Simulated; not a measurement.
# SiC: the cost of one run

Method: DFT LDA, scalar-relativistic, plane waves, PAW.

### Step 1. The structure to begin with

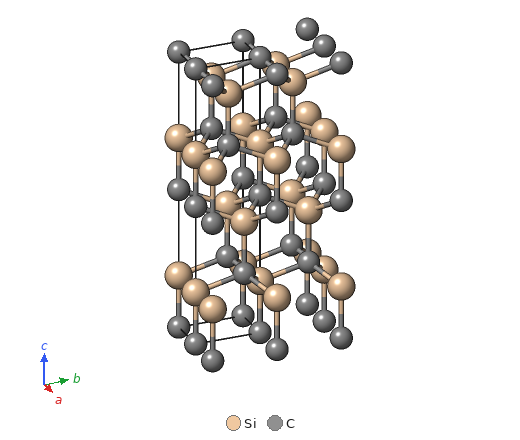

The starting structure, seen slightly off an axis (silicon light orange, carbon grey). 2×2×1 cells are drawn. Atoms on the faces are drawn again on the opposite ones.

As a file:

```
Si C
1.0
     3.07569    0.00000    0.00000
    -1.53785    2.66363    0.00000
     0.00000    0.00000   10.07065
Si C
4 4
Direct
  0.66667 0.33333 0.93784
  0.33333 0.66667 0.43784
  0.00000 0.00000 0.68789
  0.00000 0.00000 0.18789
  0.66667 0.33333 0.74980
  0.33333 0.66667 0.24980
  0.00000 0.00000 0.50046
  0.00000 0.00000 0.00046
```

The structure comes from the Materials Project (structure only).

(A quick probe on a coarse mesh, which set the mesh and smearing, is not shown.)

### Step 3. Full relaxation

File input.yaml:

```yaml
crystal:
  lattice:
    - [3.07569415, 0.0, 0.0]
    - [-1.53784707, 2.66362927, 0.0]
    - [0.0, 0.0, 10.07064648]
  atoms:
    - { symbol: Si, position: [0.66666667, 0.33333333, 0.93784198] }
    - { symbol: Si, position: [0.33333333, 0.66666667, 0.43784198] }
    - { symbol: Si, position: [0.0, 0.0, 0.68789438] }
    - { symbol: Si, position: [0.0, 0.0, 0.18789438] }
    - { symbol: C, position: [0.66666667, 0.33333333, 0.74980259] }
    - { symbol: C, position: [0.33333333, 0.66666667, 0.24980259] }
    - { symbol: C, position: [0.0, 0.0, 0.50046005] }
    - { symbol: C, position: [0.0, 0.0, 0.00046005] }
basis:
  ecutwfc: 420
kpoints:
  mp_grid: { grid: [12, 12, 4] }
hamiltonian:
  xc: lda
scf:
  occupations: { method: gaussian, width: 0.02 }
output:
  forces: true
  stress: true
  eigenvalues: true
  write_density: true
  write_potential: true
  elf: true
  volumetric_format: npy
relax:
  adjacent_minimum: "off"
  f_tol: 0.005
  max_steps: 80
  cell: { stress_tol: 0.05 }
```

The run is started by

```sh
> dft run input.yaml --threads 4 --pin off --max-ram 8192MiB --backend cpu --events-out ev --progress --plain --runs-dir out
```

**Question.** How long does this run take on 4 threads of Arm Neoverse V2, shared host, and how much memory does it need?

About 17 s, with a peak of 0.41 GiB.
